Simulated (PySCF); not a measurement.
# AlCl₃: electronic structure in real space

Aim: take AlCl₃ and analyse its density (charges, bond critical points, surface potential), see where an electron leaves and enters and measure its response to a uniform field.

Program: PySCF 2.14.0. Level of theory: levels as typed in each script, gas phase, geometry from GFN2-xTB. These are calculated values, not measurements.

**Experimental background.**

The AlCl₃ monomer is a planar molecule of D₃h symmetry, in which three equivalent polar Al–Cl bonds surround an aluminium atom that is short of an electron pair and therefore readily forms the chlorine-bridged dimer Al₂Cl₆.

For the length of these bonds, one reference work gives 2.063 Å from gas electron diffraction [5] and another gives 206.8 pm (2.068 Å) [4], a difference of 0.005 Å. The electron-diffraction distance is averaged over thermal vibration and so exceeds the equilibrium distance of a static calculation, by roughly 0.01 Å.

The valence orbitals appear in the gas-phase photoelectron spectrum, for which a reference work lists six bands. The first four, at 12.01, 12.47, 12.73 and 13.33 eV, are assigned to chlorine π orbitals, and the last two, at 14.04 and 15.97 eV, to σ-bonding orbitals [3]. This count matches the symmetry: in D₃h the six chlorine π orbitals form four levels, two of them doubly degenerate, and the three σ-bonding orbitals form two levels, one of them doubly degenerate. The π bands span 1.32 eV, and the two σ bands lie 1.93 eV apart.

The enthalpy of formation of the gaseous monomer from the elements is given in compilations as −584.50 kJ/mol [1] and −583.2 kJ/mol [2], which differ by 1.3 kJ/mol. Both refer to one mole of AlCl₃ units as separate molecules, so the energy released on dimerisation is not included.

Sources

[1] a printed reference work, on thermochemical data of aluminium and boron compounds
[2] a printed reference work, on standard thermodynamic data of inorganic compounds
[3] a printed reference work, on photoelectron spectra of gaseous metal halides and oxides
[4] a printed reference work, on bond lengths and angles of period 3 molecules
[5] a printed reference work, on gas-phase structures of small inorganic molecules

This is context; the session makes no direct comparison.

## (1) Starting geometry

SMILES `Cl[Al](Cl)Cl`, 4 atoms, charge 0, spin multiplicity 1.

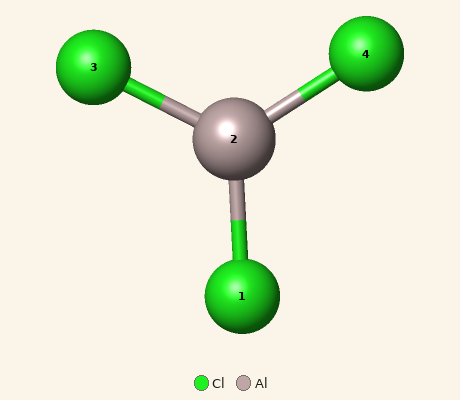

The structure; chlorine green, aluminium light grey; atoms are numbered from 1 in the order of the file.

Coordinates:

```tsv
atom	x (Å)	y (Å)	z (Å)
Cl1	1.0151	1.7579	0.0000
Al2	-0.0002	0.0000	0.0000
Cl3	1.0149	-1.7580	0.0000
Cl4	-2.0298	0.0001	0.0000
```

## (2) Density, bond paths and surface potential (PBE/def2-tzvp)

input.py

```python
import numpy as np
from pyscf import gto, scf, dft
from pyscf.scf import atom_ks, atom_hf
from scipy.linalg import block_diag

def solve(mol, dm0=None, hcore=None):
    mf = (dft.UKS if mol.spin else dft.RKS)(mol, xc='pbe')
    mf.grids.level = 3
    mf = mf.density_fit(auxbasis='def2-universal-jkfit')
    mf.conv_tol, mf.max_cycle = 1e-8, 80
    if hcore is not None:
        mf.get_hcore = lambda *args: hcore
    mf.kernel(dm0)
    if not mf.converged:
        mf = mf.newton().run(mf.mo_coeff, mf.mo_occ, max_cycle=30)
    assert mf.converged, 'SCF not converged'
    return mf

mol = gto.M(atom='''
Cl     1.01507     1.75789     0.00000
Al    -0.00019     0.00000     0.00000
Cl     1.01492    -1.75798     0.00000
Cl    -2.02984     0.00009     0.00000
''', basis='def2-tzvp', charge=0, spin=0, verbose=4)
mf = solve(mol)
mf.analyze()
# spherically averaged free atoms, for the promolecule
atm = atom_ks.get_atm_nrks(mol, xc='pbe')
pro = block_diag(*[(atm[a[0]][2] * atm[a[0]][3]) @ atm[a[0]][2].T for a in mol._atom])
np.savez('result.npz', e=mf.e_tot, c=mf.mo_coeff, occ=mf.mo_occ, eps=mf.mo_energy, pro=pro, dip=mf.dip_moment(verbose=0), s2=mf.spin_square()[0])
```

The run is started by

```sh
$ OMP_NUM_THREADS=1 python input.py
```

Output:

```text
[ENV] PYSCF_TMPDIR <dir>
[ENV] PYSCF_MAX_MEMORY 2200
[INPUT] verbose = 4
[INPUT] num. atoms = 4
[INPUT] num. electrons = 64
[INPUT] charge = 0
[INPUT] spin (= nelec alpha-beta = 2S) = 0
[INPUT] symmetry False subgroup None
[INPUT] Mole.unit = angstrom
[INPUT] Symbol           X                Y                Z      unit          X                Y                Z       unit  Magmom
[INPUT]  1 Cl     1.015070000000   1.757890000000   0.000000000000 AA    1.918204297262   3.321930657112   0.000000000000 Bohr   0.0
[INPUT]  2 Al    -0.000190000000   0.000000000000   0.000000000000 AA   -0.000359047964   0.000000000000   0.000000000000 Bohr   0.0
[INPUT]  3 Cl     1.014920000000  -1.757980000000   0.000000000000 AA    1.917920838344  -3.322100732463   0.000000000000 Bohr   0.0
[INPUT]  4 Cl    -2.029840000000   0.000090000000   0.000000000000 AA   -3.835841676687   0.000170075351   0.000000000000 Bohr   0.0

nuclear repulsion = 303.332242151233
number of shells = 52
number of NR pGTOs = 252
number of NR cGTOs = 148
basis = def2-tzvp
ecp = {}

******** <class 'pyscf.df.df_jk.DFRKS'> ********
method = DFRKS
initial guess = minao
damping factor = 0
level_shift factor = 0
DIIS = <class 'pyscf.scf.diis.CDIIS'>
diis_start_cycle = 1
diis_space = 8
diis_damp = 0
SCF conv_tol = 1e-08
SCF conv_tol_grad = None
SCF max_cycles = 80
direct_scf = False
XC library pyscf.dft.libxc version 7.0.0
    S. Lehtola, C. Steigemann, M. J.T. Oliveira, and M. A.L. Marques.,  SoftwareX 7, 1–5 (2018)
XC functionals = pbe
    J. P. Perdew, K. Burke, and M. Ernzerhof.,  Phys. Rev. Lett. 77, 3865 (1996)
    J. P. Perdew, K. Burke, and M. Ernzerhof.,  Phys. Rev. Lett. 78, 1396 (1997)
    J. P. Perdew, K. Burke, and M. Ernzerhof.,  Phys. Rev. Lett. 77, 3865 (1996)
    J. P. Perdew, K. Burke, and M. Ernzerhof.,  Phys. Rev. Lett. 78, 1396 (1997)
radial grids:
    Treutler-Ahlrichs [JCP 102, 346 (1995); DOI:10.1063/1.469408] (M4) radial grids

becke partition: Becke, JCP 88, 2547 (1988); DOI:10.1063/1.454033
pruning grids: <function nwchem_prune at 0x7803ef58b600>
grids dens level: 3
symmetrized grids: False
atomic radii adjust function: <function treutler_atomic_radii_adjust at 0x7803ef58bba0>
small_rho_cutoff = 0
Set gradient conv threshold to 0.0001
Initial guess from minao.
tot grids = 75824
init E= -1622.90280651664
  HOMO = -0.344417625131444  LUMO = -0.080811346654059  gap/eV = 7.17309
cycle= 1 E= -1622.54360875771  delta_E= 0.359  |g|= 0.412  |ddm|= 2.03
  HOMO = -0.246793184839006  LUMO = -0.0609019337387257  gap/eV = 5.05836
cycle= 2 E= -1622.50722477622  delta_E= 0.0364  |g|= 0.592  |ddm|= 0.931
  HOMO = -0.28578965854643  LUMO = -0.0592178598795877  gap/eV = 6.16533
cycle= 3 E= -1622.58649563961  delta_E= -0.0793  |g|= 0.0992  |ddm|= 0.536
  HOMO = -0.293051608572503  LUMO = -0.0698626526375987  gap/eV = 6.07328
cycle= 4 E= -1622.58847309529  delta_E= -0.00198  |g|= 0.044  |ddm|= 0.107
  HOMO = -0.291665586670535  LUMO = -0.0666885528235939  gap/eV = 6.12194
cycle= 5 E= -1622.58902635652  delta_E= -0.000553  |g|= 0.00217  |ddm|= 0.0375
  HOMO = -0.291909941798045  LUMO = -0.0668857594931745  gap/eV = 6.12322
cycle= 6 E= -1622.58902705997  delta_E= -7.03e-07  |g|= 0.000504  |ddm|= 0.00191
  HOMO = -0.291882234507503  LUMO = -0.0668801654526055  gap/eV = 6.12262
cycle= 7 E= -1622.5890270844  delta_E= -2.44e-08  |g|= 3.9e-05  |ddm|= 0.000266
  HOMO = -0.291885956673302  LUMO = -0.0668810547362004  gap/eV = 6.12270
cycle= 8 E= -1622.58902708483  delta_E= -4.27e-10  |g|= 3.75e-06  |ddm|= 4.05e-05
  HOMO = -0.291886127967703  LUMO = -0.0668816027021893  gap/eV = 6.12268
Extra cycle  E= -1622.58902708482  delta_E= 5.91e-12  |g|= 4.76e-06  |ddm|= 7.91e-06
converged SCF energy = -1622.58902708482
**** SCF Summaries ****
Total Energy =                       -1622.589027084820827
Nuclear Repulsion Energy =             303.332242151232890
One-electron Energy =                -2848.870755067507616
Two-electron Energy =                  922.949485831453671
Two-electron Coulomb Energy =         1025.820109410673467
DFT Exchange-Correlation Energy =     -102.870623579219767
HOMO-LUMO gap [eV] =                     6.122684993246744
**** MO energy ****
MO #1   energy= -100.666215585287  occ= 2
MO #2   energy= -100.666171539244  occ= 2
MO #3   energy= -100.666167697666  occ= 2
MO #4   energy= -55.4406079345695  occ= 2
MO #5   energy= -9.18261025911536  occ= 2
MO #6   energy= -9.18256129462107  occ= 2
MO #7   energy= -9.18255194048305  occ= 2
MO #8   energy= -7.00153363997641  occ= 2
MO #9   energy= -7.00149210878325  occ= 2
MO #10  energy= -7.00148670216019  occ= 2
MO #11  energy= -6.99812477784569  occ= 2
MO #12  energy= -6.99806995060758  occ= 2
MO #13  energy= -6.99806871728179  occ= 2
MO #14  energy= -6.99708932890173  occ= 2
MO #15  energy= -6.99703819490774  occ= 2
MO #16  energy= -6.99703295455908  occ= 2
MO #17  energy= -3.99939046195588  occ= 2
MO #18  energy= -2.60549725349244  occ= 2
MO #19  energy= -2.59936847015059  occ= 2
MO #20  energy= -2.59936750719239  occ= 2
MO #21  energy= -0.773852868770949 occ= 2
MO #22  energy= -0.756338967442452 occ= 2
MO #23  energy= -0.756289821270154 occ= 2
MO #24  energy= -0.424567412736376 occ= 2
MO #25  energy= -0.365189156422928 occ= 2
MO #26  energy= -0.365160038227154 occ= 2
MO #27  energy= -0.334071944495803 occ= 2
MO #28  energy= -0.315970303307017 occ= 2
MO #29  energy= -0.315944876689015 occ= 2
MO #30  energy= -0.310786586065121 occ= 2
MO #31  energy= -0.310743730692604 occ= 2
MO #32  energy= -0.291886127967703 occ= 2
MO #33  energy= -0.0668816027021893 occ= 0
MO #34  energy= -0.0633950009929794 occ= 0
MO #35  energy= 0.0388760247480148 occ= 0
MO #36  energy= 0.0389030725823296 occ= 0
MO #37  energy= 0.0627682640236562 occ= 0
MO #38  energy= 0.107509292722664  occ= 0
MO #39  energy= 0.107526397990205  occ= 0
MO #40  energy= 0.116910624728444  occ= 0
MO #41  energy= 0.116931642213089  occ= 0
MO #42  energy= 0.135099988853558  occ= 0
MO #43  energy= 0.135547504949378  occ= 0
MO #44  energy= 0.193613246062686  occ= 0
MO #45  energy= 0.193631497861058  occ= 0
MO #46  energy= 0.269683669818009  occ= 0
MO #47  energy= 0.287249977230195  occ= 0
MO #48  energy= 0.287273333782018  occ= 0
MO #49  energy= 0.294741669239223  occ= 0
MO #50  energy= 0.31034648123451   occ= 0
MO #51  energy= 0.310348668137784  occ= 0
MO #52  energy= 0.327227893100669  occ= 0
MO #53  energy= 0.327248275383777  occ= 0
MO #54  energy= 0.357995500044033  occ= 0
MO #55  energy= 0.357996394944118  occ= 0
MO #56  energy= 0.364739643534679  occ= 0
MO #57  energy= 0.36984823665916   occ= 0
MO #58  energy= 0.452955964716402  occ= 0
MO #59  energy= 0.457748435227724  occ= 0
MO #60  energy= 0.478335435781545  occ= 0
MO #61  energy= 0.478352205641801  occ= 0
MO #62  energy= 0.497660970103669  occ= 0
MO #63  energy= 0.507778909789285  occ= 0
MO #64  energy= 0.518747581208201  occ= 0
MO #65  energy= 0.518782765055853  occ= 0
MO #66  energy= 0.557657140980018  occ= 0
MO #67  energy= 0.557675078320793  occ= 0
...
pop of  1 Al 4f+3         0.00212
pop of  2 Cl 1s           1.99999
pop of  2 Cl 2s           1.99963
pop of  2 Cl 3s           1.81705
pop of  2 Cl 4s           0.00121
pop of  2 Cl 5s           0.00022
pop of  2 Cl 2px          1.99989
pop of  2 Cl 2py          1.99988
pop of  2 Cl 2pz          1.99989
pop of  2 Cl 3px          1.84298
pop of  2 Cl 3py          1.72628
pop of  2 Cl 3pz          1.86073
pop of  2 Cl 4px          0.00106
pop of  2 Cl 4py          0.00118
pop of  2 Cl 4pz          0.00066
pop of  2 Cl 5px          0.00030
pop of  2 Cl 5py          0.00058
pop of  2 Cl 5pz          0.00016
pop of  2 Cl 6px          0.00008
pop of  2 Cl 6py          0.00009
pop of  2 Cl 6pz          0.00005
pop of  2 Cl 3dxy         0.00797
pop of  2 Cl 3dyz         0.00340
pop of  2 Cl 3dz^2        0.00269
pop of  2 Cl 3dxz         0.00120
pop of  2 Cl 3dx2-y2      0.00521
pop of  2 Cl 4dxy         0.00061
pop of  2 Cl 4dyz         0.00035
pop of  2 Cl 4dz^2        0.00018
pop of  2 Cl 4dxz         0.00014
pop of  2 Cl 4dx2-y2      0.00042
pop of  2 Cl 4f-3         0.00030
pop of  2 Cl 4f-2         0.00019
pop of  2 Cl 4f-1         0.00024
pop of  2 Cl 4f+0         0.00012
pop of  2 Cl 4f+1         0.00009
pop of  2 Cl 4f+2         0.00007
pop of  2 Cl 4f+3         0.00069
pop of  3 Cl 1s           1.99999
pop of  3 Cl 2s           1.99963
pop of  3 Cl 3s           1.81695
pop of  3 Cl 4s           0.00121
pop of  3 Cl 5s           0.00022
pop of  3 Cl 2px          1.99987
pop of  3 Cl 2py          1.99989
pop of  3 Cl 2pz          1.99989
pop of  3 Cl 3px          1.66797
pop of  3 Cl 3py          1.90131
pop of  3 Cl 3pz          1.86067
pop of  3 Cl 4px          0.00124
pop of  3 Cl 4py          0.00101
pop of  3 Cl 4pz          0.00066
pop of  3 Cl 5px          0.00071
pop of  3 Cl 5py          0.00016
pop of  3 Cl 5pz          0.00016
pop of  3 Cl 6px          0.00009
pop of  3 Cl 6py          0.00008
pop of  3 Cl 6pz          0.00005
pop of  3 Cl 3dxy         0.00384
pop of  3 Cl 3dyz         0.00010
pop of  3 Cl 3dz^2        0.00269
pop of  3 Cl 3dxz         0.00451
pop of  3 Cl 3dx2-y2      0.00936
pop of  3 Cl 4dxy         0.00032
pop of  3 Cl 4dyz         0.00003
pop of  3 Cl 4dz^2        0.00018
pop of  3 Cl 4dxz         0.00046
pop of  3 Cl 4dx2-y2      0.00070
pop of  3 Cl 4f-3         0.00030
pop of  3 Cl 4f-2         0.00001
pop of  3 Cl 4f-1         0.00001
pop of  3 Cl 4f+0         0.00012
pop of  3 Cl 4f+1         0.00031
pop of  3 Cl 4f+2         0.00025
pop of  3 Cl 4f+3         0.00069
 ** Mulliken atomic charges  **
charge of    0Cl =     -0.27576
charge of    1Al =      0.82717
charge of    2Cl =     -0.27576
charge of    3Cl =     -0.27564
Dipole moment(X, Y, Z, Debye): -0.00213,  0.00001, -0.00000
Spherically averaged atomic KS for {'Al', 'Cl'}

******** <class 'pyscf.scf.atom_ks.AtomSphAverageRKS'> ********
method = AtomSphAverageRKS
initial guess = vsap
damping factor = 0
level_shift factor = 0
diis_start_cycle = 1
diis_space = 12
SCF conv_tol = 1e-09
SCF conv_tol_grad = None
SCF max_cycles = 50
direct_scf = True
direct_scf_tol = 1e-13
XC library pyscf.dft.libxc version 7.0.0
    S. Lehtola, C. Steigemann, M. J.T. Oliveira, and M. A.L. Marques.,  SoftwareX 7, 1–5 (2018)
XC functionals = pbe
    J. P. Perdew, K. Burke, and M. Ernzerhof.,  Phys. Rev. Lett. 77, 3865 (1996)
    J. P. Perdew, K. Burke, and M. Ernzerhof.,  Phys. Rev. Lett. 78, 1396 (1997)
    J. P. Perdew, K. Burke, and M. Ernzerhof.,  Phys. Rev. Lett. 77, 3865 (1996)
    J. P. Perdew, K. Burke, and M. Ernzerhof.,  Phys. Rev. Lett. 78, 1396 (1997)
radial grids:
    Treutler-Ahlrichs [JCP 102, 346 (1995); DOI:10.1063/1.469408] (M4) radial grids

becke partition: Becke, JCP 88, 2547 (1988); DOI:10.1063/1.454033
pruning grids: <function nwchem_prune at 0x7803ef58b600>
grids dens level: 3
symmetrized grids: False
atomic radii adjust function: <function treutler_atomic_radii_adjust at 0x7803ef58bba0>
User specified grid scheme (100, 434)
small_rho_cutoff = 0
Set gradient conv threshold to 3.16228e-05
tot grids = 23744
init E= -156.612173465865
cycle= 1 E= -156.613845041692  delta_E= -0.00167  |g|=    0  |ddm|= 0.136
cycle= 2 E= -156.614003007199  delta_E= -0.000158  |g|=    0  |ddm|= 0.0935
cycle= 3 E= -156.61442797377  delta_E= -0.000425  |g|=    0  |ddm|= 0.05
cycle= 4 E= -156.61442914167  delta_E= -1.17e-06  |g|=    0  |ddm|= 0.00917
cycle= 5 E= -156.614432440427  delta_E= -3.3e-06  |g|=    0  |ddm|= 0.00452
cycle= 6 E= -156.614432447701  delta_E= -7.27e-09  |g|=    0  |ddm|= 0.000669
cycle= 7 E= -156.614432468827  delta_E= -2.11e-08  |g|=    0  |ddm|= 0.000303
cycle= 8 E= -156.614432468806  delta_E= 2.09e-11  |g|=    0  |ddm|= 3.73e-05
Extra cycle  E= -156.614432468829  delta_E= -2.25e-11  |g|=    0  |ddm|= 4.04e-05
Atomic HF for atom  Cl  converged. SCF energy = -156.614432468829

******** <class 'pyscf.scf.atom_ks.AtomSphAverageRKS'> ********
method = AtomSphAverageRKS
initial guess = vsap
damping factor = 0
level_shift factor = 0
diis_start_cycle = 1
diis_space = 12
SCF conv_tol = 1e-09
SCF conv_tol_grad = None
SCF max_cycles = 50
direct_scf = True
direct_scf_tol = 1e-13
XC library pyscf.dft.libxc version 7.0.0
    S. Lehtola, C. Steigemann, M. J.T. Oliveira, and M. A.L. Marques.,  SoftwareX 7, 1–5 (2018)
XC functionals = pbe
    J. P. Perdew, K. Burke, and M. Ernzerhof.,  Phys. Rev. Lett. 77, 3865 (1996)
    J. P. Perdew, K. Burke, and M. Ernzerhof.,  Phys. Rev. Lett. 78, 1396 (1997)
    J. P. Perdew, K. Burke, and M. Ernzerhof.,  Phys. Rev. Lett. 77, 3865 (1996)
    J. P. Perdew, K. Burke, and M. Ernzerhof.,  Phys. Rev. Lett. 78, 1396 (1997)
radial grids:
    Treutler-Ahlrichs [JCP 102, 346 (1995); DOI:10.1063/1.469408] (M4) radial grids

becke partition: Becke, JCP 88, 2547 (1988); DOI:10.1063/1.454033
pruning grids: <function nwchem_prune at 0x7803ef58b600>
grids dens level: 3
symmetrized grids: False
atomic radii adjust function: <function treutler_atomic_radii_adjust at 0x7803ef58bba0>
User specified grid scheme (100, 434)
small_rho_cutoff = 0
Set gradient conv threshold to 3.16228e-05
tot grids = 24008
init E= 61.1185502832573
cycle= 1 E= 61.1165916156048  delta_E= -0.00196  |g|=    0  |ddm|= 0.0851
cycle= 2 E= 61.1161792314559  delta_E= -0.000412  |g|=    0  |ddm|= 0.055
cycle= 3 E= 61.1158997875199  delta_E= -0.000279  |g|=    0  |ddm|= 0.0368
cycle= 4 E= 61.115886491952  delta_E= -1.33e-05  |g|=    0  |ddm|= 0.0167
cycle= 5 E= 61.1158765644714  delta_E= -9.93e-06  |g|=    0  |ddm|= 0.00844
cycle= 6 E= 61.1158761930603  delta_E= -3.71e-07  |g|=    0  |ddm|= 0.00284
cycle= 7 E= 61.1158759159452  delta_E= -2.77e-07  |g|=    0  |ddm|= 0.00142
cycle= 8 E= 61.1158759055723  delta_E= -1.04e-08  |g|=    0  |ddm|= 0.000475
cycle= 9 E= 61.1158758978343  delta_E= -7.74e-09  |g|=    0  |ddm|= 0.000237
cycle= 10 E= 61.1158758975449  delta_E= -2.89e-10  |g|=    0  |ddm|= 7.93e-05
Extra cycle  E= 61.1158758974167  delta_E= -1.28e-10  |g|=    0  |ddm|= 5.28e-05
Atomic HF for atom  Al  converged. SCF energy = 61.1158758974167
```

Wall time 7.5 s (1 thread of Intel Xeon 6975P-C (Granite Rapids), shared host); peak memory 0.5 GiB.

The free atoms at the end serve only for the promolecule density; their printed energies are not used.

(Continued in part 2 of 3.)
